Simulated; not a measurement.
# Sn: a two-dimensional strain map

This session takes Sn and sets out to map the energy over biaxial and axial strain.

Method: DFT r2SCAN, scalar-relativistic, plane waves, PAW.

**What is known from experiment.**

Gray tin (α-Sn): measured properties of the diamond-structure phase

In gray tin each atom is bound covalently to four tetrahedral neighbours in the diamond structure (Fd-3m), and reference works give a cubic lattice constant of 6.4892 Å at room temperature [4] and a density of 5.75 g/cm³ [7]. This open structure is the stable one only below the transition to metallic white tin at 286.2 K, so gray tin at room temperature is metastable.

The two phases lie close in energy. Forming gray tin from white tin at the transition has a compiled enthalpy of −2.25 kJ/mol [2]. That figure includes the thermal and zero-point energies of both phases, whose difference is not negligible beside so small a quantity, and it should not be equated with a static energy difference.

The lattice vibrations were measured on a bulk crystal at 90 K by inelastic neutron scattering, and the frequencies are quoted here from a compilation. The optical mode at Γ lies at 6.00 ± 0.06 THz [1]. At X the modes are TA 1.25 ± 0.06, LA/LO 4.67 ± 0.06 and TO 5.51 ± 0.08 THz; at L they are TA 1.00 ± 0.04, LA 4.15 ± 0.04, LO 4.89 ± 0.08 and TO 5.74 ± 0.12 THz [1]. The compiled molar heat capacity at constant pressure is 19.09 J/(mol K) at 100 K [1] and 25.656 J/(mol K) at the transition [2]. A compiled standard entropy of 44.8 J/(mol K) [8] is slightly above the usual value, near 44.

The bonding leaves no gap between filled and empty states: the compiled band gap at 300 K is 0.0 eV [6], as expected of a zero-gap semimetal. The light electron at Γ8 has a density-of-states mass of 0.0236 ± 0.0002 m₀ at 1.3 K [10]. Interband magnetoreflection gives hole masses of 0.195 m₀ at Γ8 and 0.058 m₀ at Γ7 [10]. Infrared reflectance at room temperature gives a high-frequency dielectric constant of 24 [9].

At higher energies, reflectance shows a valence-band splitting of 0.47 eV in the E1 peak [14]. The same compilation places the X4 to X1 transition at 3.5 eV at room temperature [14], but this is an old assignment of the E2 peak, and the number is safer as a peak position than as a level separation at X.

One value comes from a strained film. For 20 nm of α-Sn grown by molecular-beam epitaxy on InSb(100), under about 0.22 % in-plane compression, conversion electron Mössbauer spectroscopy at room temperature gives a ¹¹⁹Sn isomer shift of 2.13 ± 0.01 mm/s relative to SnO₂ [5]. The α-Sn peak dominates the spectra, with a small SnO₂ peak beside it [5].

Some values filed under gray tin belong to white tin and are no test of the diamond structure. Among them are the superconducting critical temperature of 3.722 ± 0.001 K [13], the resistivity of 11.4 × 10⁻⁶ Ω cm at 20 °C [11] and the sublimation enthalpy of 301.2 ± 1.7 kJ/mol at 298.15 K [3]. A linear expansion coefficient of 21.2 × 10⁻⁶ /K at room temperature [12] probably belongs there too, since gray tin expands far less.

Sources

[1] a printed reference work, on heat capacities and phonon frequencies of group IV semiconductors
[2] a printed reference work, on thermodynamic properties of polymorphic elements and minerals
[3] a printed reference work, on standard thermochemical values of elements and compounds
[4] a printed reference work, on crystal structure and properties of common semiconductors
[5] "Structural and electronic properties of the pure and stable elemental 3D topological Dirac semimetal $\alpha$-Sn" (2019, arXiv:1912.01470)
[6] a printed reference work, on band gaps and properties of common semiconductors
[7] a printed reference work, on properties of elemental and III-V semiconductors
[8] a printed reference work, on standard thermodynamic properties of inorganic and organic substances
[9] a printed reference work, on dielectric, optical and structural data of semiconductors
[10] a printed reference work, on effective masses and transport in group IV semiconductors
[11] a printed reference work, on electrical resistivities of metals, alloys and insulators
[12] a printed reference work, on dielectric and thermal expansion data for electronic materials
[13] a printed reference work, on critical temperatures and properties of superconducting elements
[14] a printed reference work, on interband reflectance and modulation spectroscopy of semiconductors

This is context; the session makes no direct comparison.

## (1) The system as given

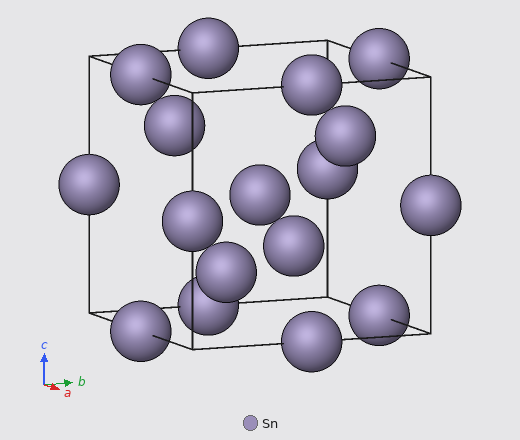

The starting structure, seen slightly off an axis (tin purple). The cell drawn here is the conventional one.

As a file:

```
Sn
1.0
     0.00000    3.24560    3.24560
     3.24560    0.00000    3.24560
     3.24560    3.24560    0.00000
Sn
2
Direct
  0.50000 0.50000 0.50000
  0.75000 0.75000 0.75000
```

No relaxation comes first: the listed cell is the starting point.

## (2) Zero of energy

The reference gives a free energy of -12077.2689 eV, pressure 1.62 GPa, largest force 0.000 eV/Å and gap on the mesh none (metal). It was computed beforehand with the settings of the runs below.

## (3) Next: a two-dimensional strain map

The cell is strained by p along both x and y and by q along z, with fractional coordinates fixed.

## (4) p = -0.080, q = -0.080

File input.yaml:

```yaml
crystal:
  lattice:
    - [0.0, 2.985952, 2.985952]
    - [2.985952, 0.0, 2.985952]
    - [2.985952, 2.985952, 0.0]
  atoms:
    - { symbol: Sn, position: [0.5, 0.5, 0.5] }
    - { symbol: Sn, position: [0.75, 0.75, 0.75] }
basis:
  ecutwfc: 500
kpoints:
  mp_grid: { grid: [12, 12, 12] }
hamiltonian:
  xc: r2scan
scf:
  occupations: { method: gaussian, width: 0.15 }
output:
  forces: true
  stress: true
  eigenvalues: true
```

Run with:

```sh
> dft run input.yaml --threads 1 --pin off --max-ram 2560MiB --backend cpu --events-out ev --progress --plain --runs-dir out
```

The program printed, cut to the lines that bear on the results:

```text
Warning: RAYON_NUM_THREADS=1 ignored (pool sized by the plan → 1); use --threads N
[...]
Pseudopotentials: kind: paw
Pseudopotential: Sn, paw, valence charge 14, recommended cutoff 500 eV (meta_gga), Sn.paw
Functional definition: r2SCAN
[...]
Crystal: 2 atoms, lattice volume = 53.245 Å³
Basis set: ecut = 500 eV, 1363 PW (Γ), exchange–correlation on 128×128×128 points (64 copies of the dense FFT grid, shifted against one another)
Bands: 18, of which v1, the nominal top of the filled ones, is band 14 counted from 1 (13 counted from 0)
Symmetry: 48 space group operations
Space group: Fd-3m (ITA 227), of the structure as read, at distance tolerance 3.8e-5 Å
k-points: 72 of 1728
[...]
SCF converged after 6 iterations
Free energy (F): -12076.273211 eV
[...]
E sigma→0 (E₀):  -12076.273137 eV
Entropy (-TS):   -0.000149 eV (-0.075 meV/atom)
Fermi energy:    11.624628 eV
[...]
--- Forces (eV/Å), atoms counted from 1 ---
  atom   1  Sn     0.00000000    -0.00000000     0.00000000
  atom   2  Sn     0.00000000    -0.00000000     0.00000000
[...]
--- Stress (GPa, compression-positive) ---
       24.153820       0.000000       0.000000
        0.000000      24.153820      -0.000000
       -0.000000       0.000000      24.153820
  P = ⅓ Tr σ = 24.1538 GPa (241.538 kbar)
--- Band table (eV; the first three rows and the last of 72) ---
  k-point 0: bands = ["-11.7975", "-11.7975", "-11.7975", "-11.6911", "-11.6911", "-11.0808", "-11.0808", "-11.0808", "-11.0087", "-11.0087", "-1.7138", "11.4863", "11.4863", "11.4863", "13.0568", "13.6218", "13.6218", "13.6218"]
[...]
```

Wall time 17 s (1 thread of Intel Xeon at 2.50GHz (Skylake/Cascade Lake), shared host); peak memory 0.53 GiB.

## (5) At p = -0.080, q = 0.000

input.yaml, as its differences from that of step 4:

```diff
@@ -2,4 +2,4 @@
   lattice:
-    - [0.0, 2.985952, 2.985952]
-    - [2.985952, 0.0, 2.985952]
+    - [0.0, 2.985952, 3.2456]
+    - [2.985952, 0.0, 3.2456]
     - [2.985952, 2.985952, 0.0]
```

Run with:

```sh
> dft run input.yaml --threads 1 --pin off --max-ram 2560MiB --backend cpu --events-out ev --progress --plain --runs-dir out
```

The program printed, cut to the lines that bear on the results:

```text
[...]
SCF converged after 6 iterations
Free energy (F): -12076.783210 eV
[...]
E sigma→0 (E₀):  -12076.782830 eV
Entropy (-TS):   -0.000761 eV (-0.380 meV/atom)
Fermi energy:    10.330342 eV
[...]
--- Forces (eV/Å), atoms counted from 1 ---
  atom   1  Sn    -0.00000000    -0.00000000     0.00000000
  atom   2  Sn    -0.00000000    -0.00000000     0.00000000
[...]
--- Stress (GPa, compression-positive) ---
       14.944539       0.000000       0.000000
        0.000000      14.944539       0.000000
        0.000000       0.000000      11.561970
  P = ⅓ Tr σ = 13.8170 GPa (138.170 kbar)
--- Band table (eV; the first three rows and the last of 163) ---
  k-point 0: bands = ["-12.8294", "-12.8294", "-12.7694", "-12.7374", "-12.7007", "-12.2737", "-12.2103", "-12.2103", "-12.2009", "-12.1730", "-2.2998", "9.6298", "10.3623", "10.3623", "10.9654", "12.2164", "12.2164", "12.5913"]
[...]
```

Wall time 38 s (1 thread of Intel Xeon at 2.50GHz (Skylake/Cascade Lake), shared host); peak memory 0.66 GiB.

## (6) p = -0.080, q = 0.080

input.yaml, as its differences from that of step 5:

```diff
@@ -2,4 +2,4 @@
   lattice:
-    - [0.0, 2.985952, 3.2456]
-    - [2.985952, 0.0, 3.2456]
+    - [0.0, 2.985952, 3.505248]
+    - [2.985952, 0.0, 3.505248]
     - [2.985952, 2.985952, 0.0]
```

Run with:

```sh
> dft run input.yaml --threads 1 --pin off --max-ram 2560MiB --backend cpu --events-out ev --progress --plain --runs-dir out
```

The program printed, cut to the lines that bear on the results:

```text
[...]
SCF converged after 6 iterations
Free energy (F): -12076.972661 eV
[...]
E sigma→0 (E₀):  -12076.971825 eV
Entropy (-TS):   -0.001671 eV (-0.836 meV/atom)
Fermi energy:    9.138580 eV
[...]
--- Forces (eV/Å), atoms counted from 1 ---
  atom   1  Sn     0.00000000     0.00000000     0.00000000
  atom   2  Sn    -0.00000000     0.00000000     0.00000000
[...]
--- Stress (GPa, compression-positive) ---
        9.260586       0.000000       0.000000
        0.000000       9.260586       0.000000
        0.000000       0.000000       2.106076
  P = ⅓ Tr σ = 6.8757 GPa (68.757 kbar)
--- Band table (eV; the first three rows and the last of 163) ---
  k-point 0: bands = ["-13.7134", "-13.7134", "-13.6332", "-13.6312", "-13.5902", "-13.2962", "-13.2287", "-13.1988", "-13.1988", "-13.1886", "-2.7719", "8.0264", "9.0164", "9.4499", "9.4499", "11.0696", "11.0696", "11.7745"]
[...]
```

Run time: 44 s. Hardware: 1 thread of Intel Xeon at 2.50GHz (Skylake/Cascade Lake), shared host; peak memory 0.67 GiB.

## (7) p = 0.000, q = -0.080

input.yaml, as its differences from that of step 6:

```diff
@@ -2,5 +2,5 @@
   lattice:
-    - [0.0, 2.985952, 3.505248]
-    - [2.985952, 0.0, 3.505248]
-    - [2.985952, 2.985952, 0.0]
+    - [0.0, 3.2456, 2.985952]
+    - [3.2456, 0.0, 2.985952]
+    - [3.2456, 3.2456, 0.0]
   atoms:
```

Run with:

```sh
> dft run input.yaml --threads 1 --pin off --max-ram 2560MiB --backend cpu --events-out ev --progress --plain --runs-dir out
```

The program printed, cut to the lines that bear on the results:

```text
Warning: RAYON_NUM_THREADS=1 ignored (pool sized by the plan → 1); use --threads N
[...]
[... 3 set-up lines as earlier in the session ...]
[...]
Crystal: 2 atoms, lattice volume = 62.908 Å³
Basis set: ecut = 500 eV, 1575 PW (Γ), exchange–correlation on 144×144×144 points (64 copies of the dense FFT grid, shifted against one another)
[...]
  atom   2  Sn     0.00000000    -0.00000000     0.00000000
[...]
--- Stress (GPa, compression-positive) ---
        5.786043       0.000000       0.000000
        0.000000       5.786043       0.000000
        0.000000       0.000000       8.177755
  P = ⅓ Tr σ = 6.5833 GPa (65.833 kbar)
--- Band table (eV; the first three rows and the last of 163) ---
  k-point 0: bands = ["-13.8179", "-13.7661", "-13.7661", "-13.7213", "-13.6932", "-13.3315", "-13.3315", "-13.3029", "-13.2724", "-13.2666", "-2.8529", "8.6896", "8.6896", "9.0951", "9.2630", "10.8705", "11.2551", "11.2551"]
[...]
```

Run time: 43 s. Hardware: 1 thread of Intel Xeon at 2.50GHz (Skylake/Cascade Lake), shared host; peak memory 0.69 GiB.

## (8) p = 0.000, q = 0.080

input.yaml, as its differences from that of step 7:

```diff
@@ -2,4 +2,4 @@
   lattice:
-    - [0.0, 3.2456, 2.985952]
-    - [3.2456, 0.0, 2.985952]
+    - [0.0, 3.2456, 3.505248]
+    - [3.2456, 0.0, 3.505248]
     - [3.2456, 3.2456, 0.0]
```

Run with:

```sh
> dft run input.yaml --threads 1 --pin off --max-ram 2560MiB --backend cpu --events-out ev --progress --plain --runs-dir out
```

The program printed, cut to the lines that bear on the results:

```text
[...]
SCF converged after 7 iterations
Free energy (F): -12077.231366 eV
[...]
E sigma→0 (E₀):  -12077.230559 eV
Entropy (-TS):   -0.001615 eV (-0.807 meV/atom)
Fermi energy:    6.815511 eV
[...]
--- Forces (eV/Å), atoms counted from 1 ---
  atom   1  Sn    -0.00000000     0.00000000     0.00000000
  atom   2  Sn     0.00000000     0.00000000    -0.00000000
[...]
--- Stress (GPa, compression-positive) ---
       -0.657433       0.000000      -0.000000
        0.000000      -0.657433      -0.000000
       -0.000000      -0.000000      -3.556544
  P = ⅓ Tr σ = -1.6238 GPa (-16.238 kbar)
--- Band table (eV; the first three rows and the last of 163) ---
  k-point 0: bands = ["-15.5214", "-15.5214", "-15.4981", "-15.4635", "-15.4576", "-15.2260", "-15.2058", "-15.1878", "-15.1878", "-15.1825", "-3.7996", "5.8386", "6.4442", "6.9965", "6.9965", "8.9279", "8.9279", "9.2690"]
[...]
```

Run time: 57 s. Hardware: 1 thread of Intel Xeon at 2.50GHz (Skylake/Cascade Lake), shared host; peak memory 0.71 GiB.

## (9) p = 0.080, q = -0.080

input.yaml, as its differences from that of step 8:

```diff
@@ -2,5 +2,5 @@
   lattice:
-    - [0.0, 3.2456, 3.505248]
-    - [3.2456, 0.0, 3.505248]
-    - [3.2456, 3.2456, 0.0]
+    - [0.0, 3.505248, 2.985952]
+    - [3.505248, 0.0, 2.985952]
+    - [3.505248, 3.505248, 0.0]
   atoms:
```

Run with:

```sh
> dft run input.yaml --threads 1 --pin off --max-ram 2560MiB --backend cpu --events-out ev --progress --plain --runs-dir out
```

The program printed, cut to the lines that bear on the results:

```text
[...]
SCF converged after 6 iterations
Free energy (F): -12077.158171 eV
[...]
E sigma→0 (E₀):  -12077.157016 eV
Entropy (-TS):   -0.002309 eV (-1.155 meV/atom)
Fermi energy:    6.861534 eV
[...]
--- Forces (eV/Å), atoms counted from 1 ---
  atom   1  Sn    -0.00000000    -0.00000000     0.00000000
  atom   2  Sn     0.00000000    -0.00000000    -0.00000000
[...]
--- Stress (GPa, compression-positive) ---
       -2.907610       0.000000       0.000000
        0.000000      -2.907610      -0.000000
        0.000000      -0.000000       1.119918
  P = ⅓ Tr σ = -1.5651 GPa (-15.651 kbar)
--- Band table (eV; the first three rows and the last of 163) ---
  k-point 0: bands = ["-15.4750", "-15.4182", "-15.4182", "-15.3943", "-15.3746", "-15.1615", "-15.1615", "-15.1601", "-15.0981", "-15.0759", "-3.7249", "5.8575", "6.5869", "6.5869", "7.5003", "8.7226", "9.4459", "9.4459"]
[...]
```

It took 49 s on 1 thread of Intel Xeon at 2.50GHz (Skylake/Cascade Lake), shared host; peak memory 0.73 GiB.

## (10) Point p = 0.080, q = 0.000

input.yaml, as its differences from that of step 9:

```diff
@@ -2,4 +2,4 @@
   lattice:
-    - [0.0, 3.505248, 2.985952]
-    - [3.505248, 0.0, 2.985952]
+    - [0.0, 3.505248, 3.2456]
+    - [3.505248, 0.0, 3.2456]
     - [3.505248, 3.505248, 0.0]
```

Run with:

```sh
> dft run input.yaml --threads 1 --pin off --max-ram 2560MiB --backend cpu --events-out ev --progress --plain --runs-dir out
```

The program printed, cut to the lines that bear on the results:

```text
[...]
SCF converged after 7 iterations
Free energy (F): -12077.132154 eV
[...]
E sigma→0 (E₀):  -12077.131017 eV
Entropy (-TS):   -0.002274 eV (-1.137 meV/atom)
Fermi energy:    5.869377 eV
[...]
--- Forces (eV/Å), atoms counted from 1 ---
  atom   1  Sn    -0.00000000    -0.00000000     0.00000000
  atom   2  Sn     0.00000000    -0.00000000     0.00000000
[...]
--- Stress (GPa, compression-positive) ---
       -4.537710       0.000000       0.000000
        0.000000      -4.537710       0.000000
        0.000000       0.000000      -2.348899
  P = ⅓ Tr σ = -3.8081 GPa (-38.081 kbar)
--- Band table (eV; the first three rows and the last of 163) ---
  k-point 0: bands = ["-16.2935", "-16.2750", "-16.2750", "-16.2382", "-16.2361", "-16.0387", "-16.0380", "-16.0380", "-16.0118", "-16.0018", "-4.2052", "4.4518", "5.7954", "5.7954", "6.2427", "7.9233", "8.2644", "8.2644"]
[...]
```

It took 48 s on 1 thread of Intel Xeon at 2.50GHz (Skylake/Cascade Lake), shared host; peak memory 0.76 GiB.

## (11) At p = 0.080, q = 0.080

input.yaml, as its differences from that of step 10:

```diff
@@ -2,4 +2,4 @@
   lattice:
-    - [0.0, 3.505248, 3.2456]
-    - [3.505248, 0.0, 3.2456]
+    - [0.0, 3.505248, 3.505248]
+    - [3.505248, 0.0, 3.505248]
     - [3.505248, 3.505248, 0.0]
@@ -20 +20,5 @@
   eigenvalues: true
+  write_density: true
+  write_potential: true
+  elf: true
+  volumetric_format: npy
```

Run with:

```sh
> dft run input.yaml --threads 1 --pin off --max-ram 2560MiB --backend cpu --events-out ev --progress --plain --runs-dir out
```

The program printed, cut to the lines that bear on the results:

```text
Warning: RAYON_NUM_THREADS=1 ignored (pool sized by the plan → 1); use --threads N
[...]
[... 3 set-up lines as earlier in the session ...]
[...]
Crystal: 2 atoms, lattice volume = 86.136 Å³
Basis set: ecut = 500 eV, 2133 PW (Γ), exchange–correlation on 160×160×160 points (64 copies of the dense FFT grid, shifted against one another)
[...]
  atom   2  Sn    -0.00000000     0.00000000    -0.00000000
[...]
--- Stress (GPa, compression-positive) ---
       -5.192249      -0.000000      -0.000000
        0.000000      -5.192249      -0.000000
        0.000000       0.000000      -5.192249
  P = ⅓ Tr σ = -5.1922 GPa (-51.922 kbar)
--- Band table (eV; the first three rows and the last of 72) ---
  k-point 0: bands = ["-17.0101", "-17.0101", "-17.0101", "-16.9737", "-16.9737", "-16.8029", "-16.8029", "-16.8002", "-16.8002", "-16.8002", "-4.5957", "3.1906", "5.1462", "5.1462", "5.1462", "7.2993", "7.2993", "7.2993"]
[...]
```

Wall time 37 s (1 thread of Intel Xeon at 2.50GHz (Skylake/Cascade Lake), shared host); peak memory 0.71 GiB.

The maps below are laid out on this run's own conventional cell (a, b, c = 7.010, 7.010, 7.010 Å).

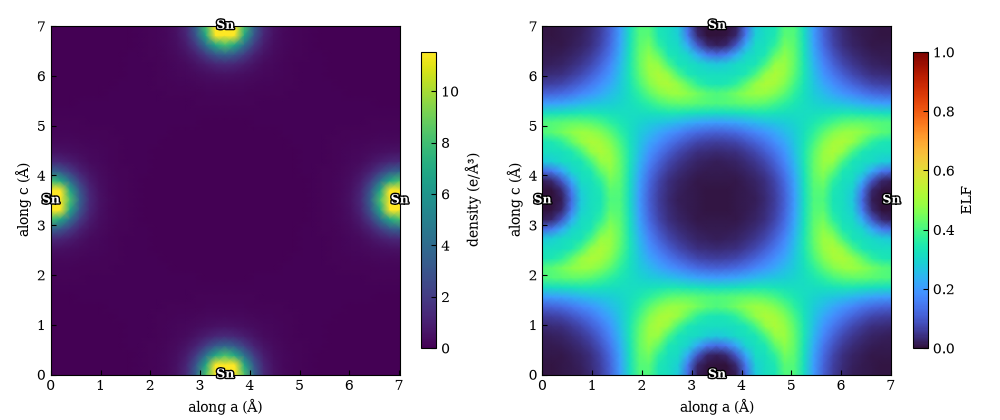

Density (left) and ELF (right) in a lattice plane of the grid's cell (edges 7.01 and 7.01 Å, at 0.000 of the third edge), which holds Sn. Only atoms in the plane are labelled; the density scale stops at 11.53 e/Å³. Both are smooth fields of the valence electrons: close to the nuclei they are not physical.

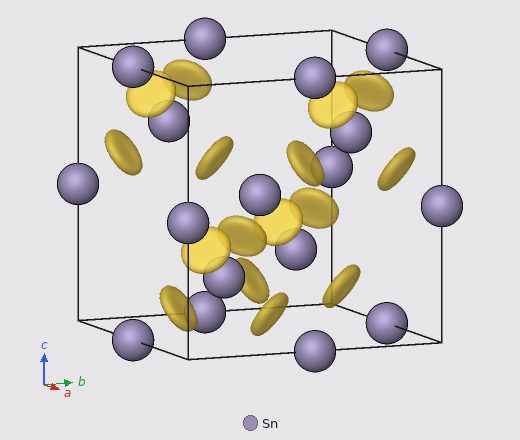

Surface of ELF = 0.62, drawn in one cell.

Maxima of ELF outside the ion cores: 0.68 on the Sn–Sn line, 1.5 Å from Sn.

## (12) Point p = -0.080, q = -0.040

input.yaml, as its differences from that of step 11:

```diff
@@ -2,5 +2,5 @@
   lattice:
-    - [0.0, 3.505248, 3.505248]
-    - [3.505248, 0.0, 3.505248]
-    - [3.505248, 3.505248, 0.0]
+    - [0.0, 2.985952, 3.115776]
+    - [2.985952, 0.0, 3.115776]
+    - [2.985952, 2.985952, 0.0]
   atoms:
```

Run with:

```sh
> dft run input.yaml --threads 1 --pin off --max-ram 2560MiB --backend cpu --events-out ev --progress --plain --runs-dir out
```

The program printed, cut to the lines that bear on the results:

```text
[...]
SCF converged after 6 iterations
Free energy (F): -12076.573772 eV
[...]
E sigma→0 (E₀):  -12076.573626 eV
Entropy (-TS):   -0.000293 eV (-0.147 meV/atom)
Fermi energy:    10.943698 eV
[...]
--- Forces (eV/Å), atoms counted from 1 ---
  atom   1  Sn    -0.00000000    -0.00000000     0.00000000
  atom   2  Sn     0.00000000    -0.00000000     0.00000000
[...]
--- Stress (GPa, compression-positive) ---
       19.001493       0.000000       0.000000
        0.000000      19.001493       0.000000
        0.000000       0.000000      17.543451
  P = ⅓ Tr σ = 18.5155 GPa (185.155 kbar)
--- Band table (eV; the first three rows and the last of 163) ---
  k-point 0: bands = ["-12.3343", "-12.3343", "-12.2983", "-12.2358", "-12.2124", "-11.7009", "-11.6646", "-11.6646", "-11.6274", "-11.6107", "-2.0233", "10.5262", "10.8945", "10.8945", "11.9905", "12.8819", "12.8819", "13.0749"]
[...]
```

It took 52 s on 1 thread of Intel Xeon at 2.50GHz (Skylake/Cascade Lake), shared host; peak memory 0.59 GiB.

Axes a, b and c in the maps are those of this run's conventional cell (a, b, c = 4.223, 4.223, 6.232 Å).

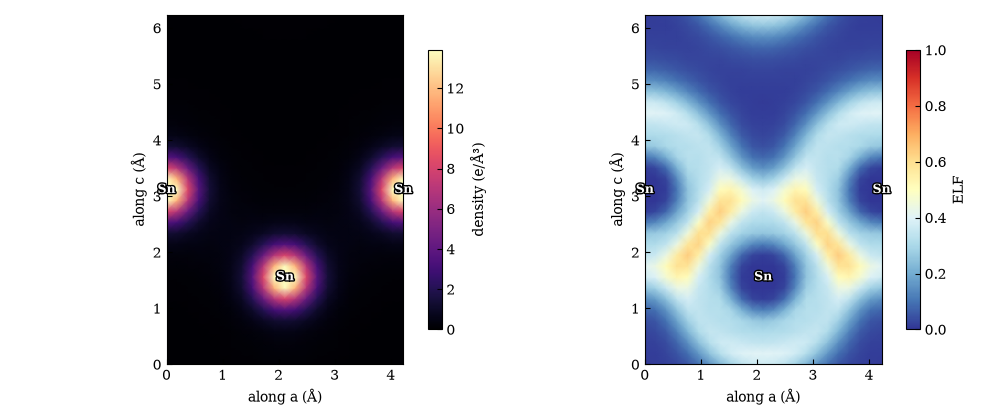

Density (left) and ELF (right) in a lattice plane of the grid's cell (edges 4.22 and 6.23 Å, at 0.000 of the third edge), which holds Sn. Only atoms in the plane are labelled; the density scale stops at 13.90 e/Å³. Both are smooth fields of the valence electrons: close to the nuclei they are not physical.

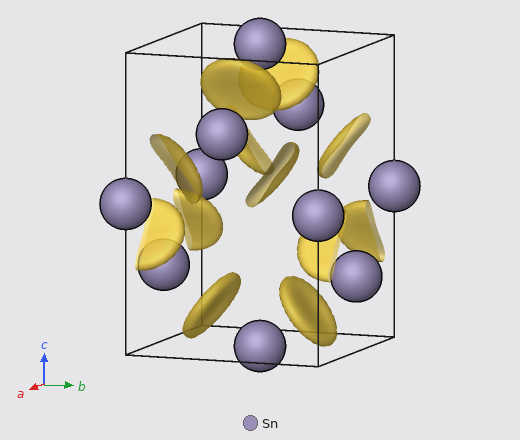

Surface of ELF = 0.57, drawn in one cell.

Maxima of ELF outside the ion cores: 0.64 between the atoms, 1.4 Å from Sn; 0.63 on the Sn–Sn line, 1.3 Å from Sn.

[end of part 1 of 2]
